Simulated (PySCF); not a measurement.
# Cu2 (SMILES [Cu][Cu]): PBE/def2-SVPD

What is the energy change on altering one bond length of Cu2 at PBE/def2-SVPD? 

Program for the calculation: PySCF 2.14.0.

9 further runs of the same task are left out: 3 that didn't finish, 6 set aside as unsound or not needed.

**What is known from experiment.**

The values below describe the free Cu₂ molecule and are all taken from reference works. The spectroscopic constants refer to its ¹Σg⁺ ground state.

Supersonic beam spectroscopy, applied to dimers in a jet, gives a first ionisation potential of 7.894 ± 0.015 eV [2]. A second compilation lists 7.90 eV [1], the same within that uncertainty. The jet work also gives a harmonic stretching frequency of 266.1 cm⁻¹ [2]. Compiled spectroscopic data put ωe at 266.4 cm⁻¹ [6], while another value from gas-phase spectroscopy is 264.55 cm⁻¹ [3]. These three frequencies span just under 2 cm⁻¹.

Optical spectroscopy of the gas-phase dimer gives an equilibrium bond length of 2.220 Å [2]. A compiled distance of 4.19 a.u. [7] agrees with this to within 0.01 Å. Another compilation has 2.21 Å [6], slightly below the usual 2.22 Å and possibly truncated, so 2.220 Å is the better reference.

High-temperature mass spectrometry gives a dissociation energy D₀ of 2.04 eV, corrected to 0 K with partition functions [3]. Compiled bond energies of 46 kcal/mol [4] and 45 ± 2 kcal/mol [5] correspond to about 2.0 eV, and the mass-spectrometric result lies right at the upper limit of the range quoted for the latter. A well depth Dₑ calculated with fixed nuclei should be compared with D₀ only after subtracting the zero-point energy of the stretch, about 0.02 eV.

Thermochemical tables give a standard enthalpy of formation of 484.2 kJ/mol for the gaseous dimer [8]. This is measured from solid copper, so it combines the cost of vaporising two atoms with the energy regained when they bind, and is not itself a bond energy.

Sources

[1] a printed reference work, on ionic radii, ionisation potentials and electron affinities
[2] a printed reference work, on bond lengths and energies of transition metal dimers
[3] a printed reference work, on spectroscopic constants of transition-metal dimer molecules
[4] a printed reference work, on lone pairs, electronegativity and diatomic bond energies
[5] a printed reference work, on relativistic effects in heavy metal hydrides and dimers
[6] a printed reference work, on molecular orbitals and spectroscopic parameters of dimers
[7] a printed reference work, on real-space finite-difference calculations of diatomic molecules
[8] a printed reference work, on standard thermodynamic properties of inorganic substances

This is context; the session makes no direct comparison.

### Step 1. The system as given

Cu2 has 2 atoms, charge 0, and is taken as a singlet. SMILES: `[Cu][Cu]`. Geometry: the measured bond length.

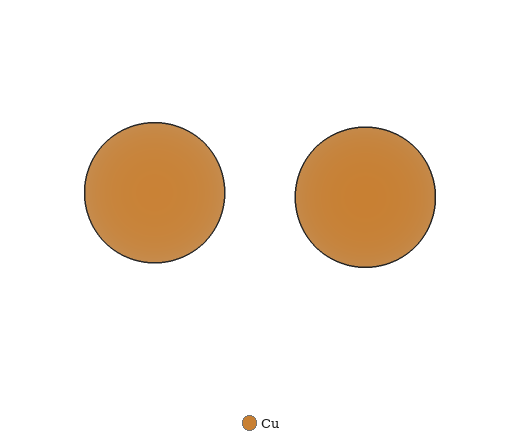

Viewed from a chosen angle; copper orange.

### Step 2. The energy at PBE/def2-SVPD

Input file calc.py:

```python
from pyscf import gto, dft

mol = gto.M(
    atom='''
Cu     0.000000     0.000000     0.000000
Cu     0.000000     0.000000     4.194625
''',
    max_memory=1860,
    unit='bohr',
    spin=0,
    basis='def2-svpd',
    verbose=4,
)

calc0 = dft.RKS(mol, xc='pbe')
calc0.grids.level = 5
calc0.conv_tol = 1e-10
calc0.kernel()
if not calc0.converged:
    calc0 = calc0.newton().run(calc0.mo_coeff, calc0.mo_occ)

e_final = calc0.e_tot
print('E = %.10f Eh' % e_final)
```

The run is started by

```
$ OMP_NUM_THREADS=1 python calc.py
```

Log:

```text
PySCF version 2.14.0

[INPUT] num. atoms = 2
[INPUT] num. electrons = 58
[INPUT] charge = 0
[INPUT] spin (= nelec alpha-beta = 2S) = 0
[INPUT] symmetry False subgroup None
[INPUT] Mole.unit = bohr
[INPUT] Symbol           X                Y                Z      unit          X                Y                Z       unit  Magmom
[INPUT]  1 Cu     0.000000000000   0.000000000000   0.000000000000 AA    0.000000000000   0.000000000000   0.000000000000 Bohr   0.0
[INPUT]  2 Cu     0.000000000000   0.000000000000   2.219699958355 AA    0.000000000000   0.000000000000   4.194625000000 Bohr   0.0

nuclear repulsion = 200.494680692553
number of shells = 24
number of NR pGTOs = 152
number of NR cGTOs = 68
basis = def2-svpd
ecp = {}

******** <class 'pyscf.dft.rks.RKS'> ********
method = RKS
initial guess = minao
damping factor = 0
level_shift factor = 0
DIIS = <class 'pyscf.scf.diis.CDIIS'>
diis_start_cycle = 1
diis_space = 8
diis_damp = 0
SCF conv_tol = 1e-10
SCF conv_tol_grad = None
SCF max_cycles = 50
direct_scf = True
direct_scf_tol = 1e-13
XC library pyscf.dft.libxc version 7.0.0
    S. Lehtola, C. Steigemann, M. J.T. Oliveira, and M. A.L. Marques.,  SoftwareX 7, 1–5 (2018)
XC functionals = pbe
    J. P. Perdew, K. Burke, and M. Ernzerhof.,  Phys. Rev. Lett. 77, 3865 (1996)
    J. P. Perdew, K. Burke, and M. Ernzerhof.,  Phys. Rev. Lett. 78, 1396 (1997)
    J. P. Perdew, K. Burke, and M. Ernzerhof.,  Phys. Rev. Lett. 77, 3865 (1996)
    J. P. Perdew, K. Burke, and M. Ernzerhof.,  Phys. Rev. Lett. 78, 1396 (1997)
radial grids:
    Treutler-Ahlrichs [JCP 102, 346 (1995); DOI:10.1063/1.469408] (M4) radial grids

becke partition: Becke, JCP 88, 2547 (1988); DOI:10.1063/1.454033
pruning grids: <function nwchem_prune>
grids dens level: 5
symmetrized grids: False
atomic radii adjust function: <function treutler_atomic_radii_adjust>
small_rho_cutoff = 0
Set gradient conv threshold to 1e-05
Initial guess from minao.
tot grids = 89472
init E= -3279.35319203092

WARN: HOMO -0.0447918910008285 == LUMO -0.0438138181717965

cycle= 1 E= -3277.18843657866  delta_E= 2.16  |g|= 4.26  |ddm|= 3.99
  HOMO = -0.60909439108043  LUMO = -0.414096097064364  gap/eV = 5.30617
cycle= 2 E= -3275.64883505689  delta_E= 1.54  |g|= 4.25  |ddm|= 5.88
  HOMO = -0.218026339608847  LUMO = -0.161007764959381  gap/eV = 1.55155
cycle= 3 E= -3280.02727890461  delta_E= -4.38  |g|= 0.392  |ddm|= 4.14
  HOMO = -0.0923004516253874  LUMO = -0.0790585596787921  gap/eV = 0.36033
cycle= 4 E= -3279.90490645851  delta_E= 0.122  |g|=  0.9  |ddm|= 3.25
  HOMO = -0.109666826753626  LUMO = -0.0872202972641576  gap/eV = 0.61080
cycle= 5 E= -3280.01272679823  delta_E= -0.108  |g|= 0.486  |ddm|= 0.948
  HOMO = -0.125348148746929  LUMO = -0.0940448233509334  gap/eV = 0.85181
cycle= 6 E= -3280.04035305221  delta_E= -0.0276  |g|= 0.265  |ddm|= 0.589
  HOMO = -0.140215876196354  LUMO = -0.0974860194040073  gap/eV = 1.16274
cycle= 7 E= -3280.04899772519  delta_E= -0.00864  |g|= 0.127  |ddm|= 0.572
  HOMO = -0.147943269061513  LUMO = -0.0988907508900612  gap/eV = 1.33479
cycle= 8 E= -3280.05137086755  delta_E= -0.00237  |g|= 0.0122  |ddm|= 0.335
  HOMO = -0.148807290802456  LUMO = -0.0989868158376632  gap/eV = 1.35568
cycle= 9 E= -3280.05139389888  delta_E= -2.3e-05  |g|= 0.001  |ddm|= 0.0349
  HOMO = -0.14886049687004  LUMO = -0.0989851179497458  gap/eV = 1.35718
cycle= 10 E= -3280.05139403796  delta_E= -1.39e-07  |g|= 7.97e-05  |ddm|= 0.00244
  HOMO = -0.148871234593065  LUMO = -0.0989882896682426  gap/eV = 1.35738
cycle= 11 E= -3280.05139403901  delta_E= -1.05e-09  |g|= 3.86e-06  |ddm|= 0.000328
  HOMO = -0.148871255504724  LUMO = -0.0989883180953832  gap/eV = 1.35738
cycle= 12 E= -3280.05139403901  delta_E= -9.09e-13  |g|= 3.3e-06  |ddm|= 9.72e-06
  HOMO = -0.148870399990319  LUMO = -0.0989881198373013  gap/eV = 1.35737
Extra cycle  E= -3280.05139403899  delta_E= 2.64e-11  |g|= 1.2e-05  |ddm|= 3.35e-05
converged SCF energy = -3280.05139403899
E = -3280.0513940390 Eh
```

Run time: 6.6 s. Hardware: 1 thread of Arm Neoverse V1, shared host; peak memory 0.32 GiB.

### Step 3. The distorted shape, same level

Input file start.xyz:

```xyz
2
Cu2
Cu     0.000000     0.000000    -1.775800
Cu     0.000000     0.000000     2.219700
```

Input file run.py:

```python
from pyscf import gto, dft

system = gto.M(
    atom='start.xyz',
    verbose=4,
    max_memory=1860,
    basis='def2-svpd',
)

mf = dft.RKS(system, xc='pbe')
mf.grids.level = 5
mf.conv_tol = 1e-10
mf.kernel()
if not mf.converged:
    mf = mf.newton().run(mf.mo_coeff, mf.mo_occ)

etot = mf.e_tot
print('E(%s) = %.9f' % ('PBE', etot))
```

The run is started by

```
$ OMP_NUM_THREADS=1 python run.py
```

Log:

```text
PySCF version 2.14.0

[INPUT] num. atoms = 2
[INPUT] num. electrons = 58
[INPUT] charge = 0
[INPUT] spin (= nelec alpha-beta = 2S) = 0
[INPUT] symmetry False subgroup None
[INPUT] Mole.unit = angstrom
[INPUT] Symbol           X                Y                Z      unit          X                Y                Z       unit  Magmom
[INPUT]  1 Cu     0.000000000000   0.000000000000  -1.775800000000 AA    0.000000000000   0.000000000000  -3.355775652003 Bohr   0.0
[INPUT]  2 Cu     0.000000000000   0.000000000000   2.219700000000 AA    0.000000000000   0.000000000000   4.194625078697 Bohr   0.0

nuclear repulsion = 111.384816514509
number of shells = 24
number of NR pGTOs = 152
number of NR cGTOs = 68
basis = def2-svpd
ecp = {}

******** <class 'pyscf.dft.rks.RKS'> ********
method = RKS
initial guess = minao
damping factor = 0
level_shift factor = 0
DIIS = <class 'pyscf.scf.diis.CDIIS'>
diis_start_cycle = 1
diis_space = 8
diis_damp = 0
SCF conv_tol = 1e-10
SCF conv_tol_grad = None
SCF max_cycles = 50
direct_scf = True
direct_scf_tol = 1e-13
XC library pyscf.dft.libxc version 7.0.0
    S. Lehtola, C. Steigemann, M. J.T. Oliveira, and M. A.L. Marques.,  SoftwareX 7, 1–5 (2018)
XC functionals = pbe
    J. P. Perdew, K. Burke, and M. Ernzerhof.,  Phys. Rev. Lett. 77, 3865 (1996)
    J. P. Perdew, K. Burke, and M. Ernzerhof.,  Phys. Rev. Lett. 78, 1396 (1997)
    J. P. Perdew, K. Burke, and M. Ernzerhof.,  Phys. Rev. Lett. 77, 3865 (1996)
    J. P. Perdew, K. Burke, and M. Ernzerhof.,  Phys. Rev. Lett. 78, 1396 (1997)
radial grids:
    Treutler-Ahlrichs [JCP 102, 346 (1995); DOI:10.1063/1.469408] (M4) radial grids

becke partition: Becke, JCP 88, 2547 (1988); DOI:10.1063/1.454033
pruning grids: <function nwchem_prune>
grids dens level: 5
symmetrized grids: False
atomic radii adjust function: <function treutler_atomic_radii_adjust>
small_rho_cutoff = 0
Set gradient conv threshold to 1e-05
[... 1 set-up line as earlier in the session ...]
tot grids = 89472
init E= -3279.2012826996

WARN: HOMO -0.0497835861745934 == LUMO -0.0497830778751451

cycle= 1 E= -3278.3510447186  delta_E= 0.85  |g|= 3.12  |ddm|= 3.01
  HOMO = -0.369327385368266  LUMO = -0.356495741960333  gap/eV = 0.34917
cycle= 2 E= -3276.77274667383  delta_E= 1.58  |g|= 3.81  |ddm|= 5.29
  HOMO = -0.214184070158701  LUMO = -0.190285673886478  gap/eV = 0.65031
cycle= 3 E= -3279.95690170246  delta_E= -3.18  |g|= 0.191  |ddm|= 3.05
  HOMO = -0.128219382095183  LUMO = -0.120998348658766  gap/eV = 0.19649
cycle= 4 E= -3279.9644952081  delta_E= -0.00759  |g|= 0.084  |ddm|= 1.03
  HOMO = -0.149181478290882  LUMO = -0.133901196266344  gap/eV = 0.41580
cycle= 5 E= -3279.96549948539  delta_E= -0.001  |g|= 0.0841  |ddm|= 0.564
  HOMO = -0.143940449364999  LUMO = -0.131137098878536  gap/eV = 0.34840
cycle= 6 E= -3279.96668801479  delta_E= -0.00119  |g|= 0.0353  |ddm|= 0.16
  HOMO = -0.142879333992557  LUMO = -0.130819227569926  gap/eV = 0.32817
cycle= 7 E= -3279.96682416521  delta_E= -0.000136  |g|= 0.021  |ddm|= 0.033
  HOMO = -0.141927095133277  LUMO = -0.13084288483847  gap/eV = 0.30162
cycle= 8 E= -3279.96679280627  delta_E= 3.14e-05  |g|= 0.0171  |ddm|= 0.0323
  HOMO = -0.142304374063462  LUMO = -0.130837087212269  gap/eV = 0.31204
cycle= 9 E= -3279.96687032991  delta_E= -7.75e-05  |g|= 0.012  |ddm|= 0.0294
  HOMO = -0.141459216555799  LUMO = -0.130598352258848  gap/eV = 0.29554
cycle= 10 E= -3279.96689401425  delta_E= -2.37e-05  |g|= 0.00131  |ddm|= 0.0231
  HOMO = -0.141395141616323  LUMO = -0.130576470771438  gap/eV = 0.29439
cycle= 11 E= -3279.96689483919  delta_E= -8.25e-07  |g|= 0.000423  |ddm|= 0.00557
  HOMO = -0.141392881277815  LUMO = -0.130568098353902  gap/eV = 0.29456
cycle= 12 E= -3279.96689506786  delta_E= -2.29e-07  |g|= 1.71e-05  |ddm|= 0.00177
  HOMO = -0.141393602576961  LUMO = -0.130568690945235  gap/eV = 0.29456
cycle= 13 E= -3279.96689506796  delta_E= -9.6e-11  |g|= 3.15e-06  |ddm|= 6.54e-05
  HOMO = -0.141394458335336  LUMO = -0.130568950657137  gap/eV = 0.29458
Extra cycle  E= -3279.96689506792  delta_E= 3.59e-11  |g|= 1.26e-05  |ddm|= 3.65e-05
converged SCF energy = -3279.96689506792
E(PBE) = -3279.966895068
```

Wall time 6.6 s (1 thread of Arm Neoverse V1, shared host); peak memory 0.32 GiB.

### Step 4. Outcome

Level: PBE/def2-SVPD.

| quantity | value |
| --- | --- |
| first shape: total energy | -3280.05139 Eh |
| first shape: dipole moment | 0.00 D |
| first shape: HOMO energy | -4.05 eV |
| first shape: LUMO energy | -2.69 eV |
| first shape: HOMO–LUMO gap | 1.36 eV |
| distorted shape: total energy | -3279.96690 Eh |
| distorted shape: dipole moment | 0.00 D |
| distorted shape: HOMO energy | -3.85 eV |
| distorted shape: LUMO energy | -3.55 eV |
| distorted shape: HOMO–LUMO gap | 0.29 eV |
| energy change with the Cu1–Cu2 bond stretched from 2.220 to 3.995 Å | 2.299 eV |

One bond (distorted shape) is far stretched, which a spin-restricted single reference describes badly; a broken-symmetry solution may lie lower. With the Cu1–Cu2 bond stretched from 2.220 to 3.995 Å the energy rises by 2.30 eV (222 kJ/mol). The first shape isn't relaxed at this level, so the change isn't measured from a minimum. A restricted reference can't describe the breaking bond well at this length.
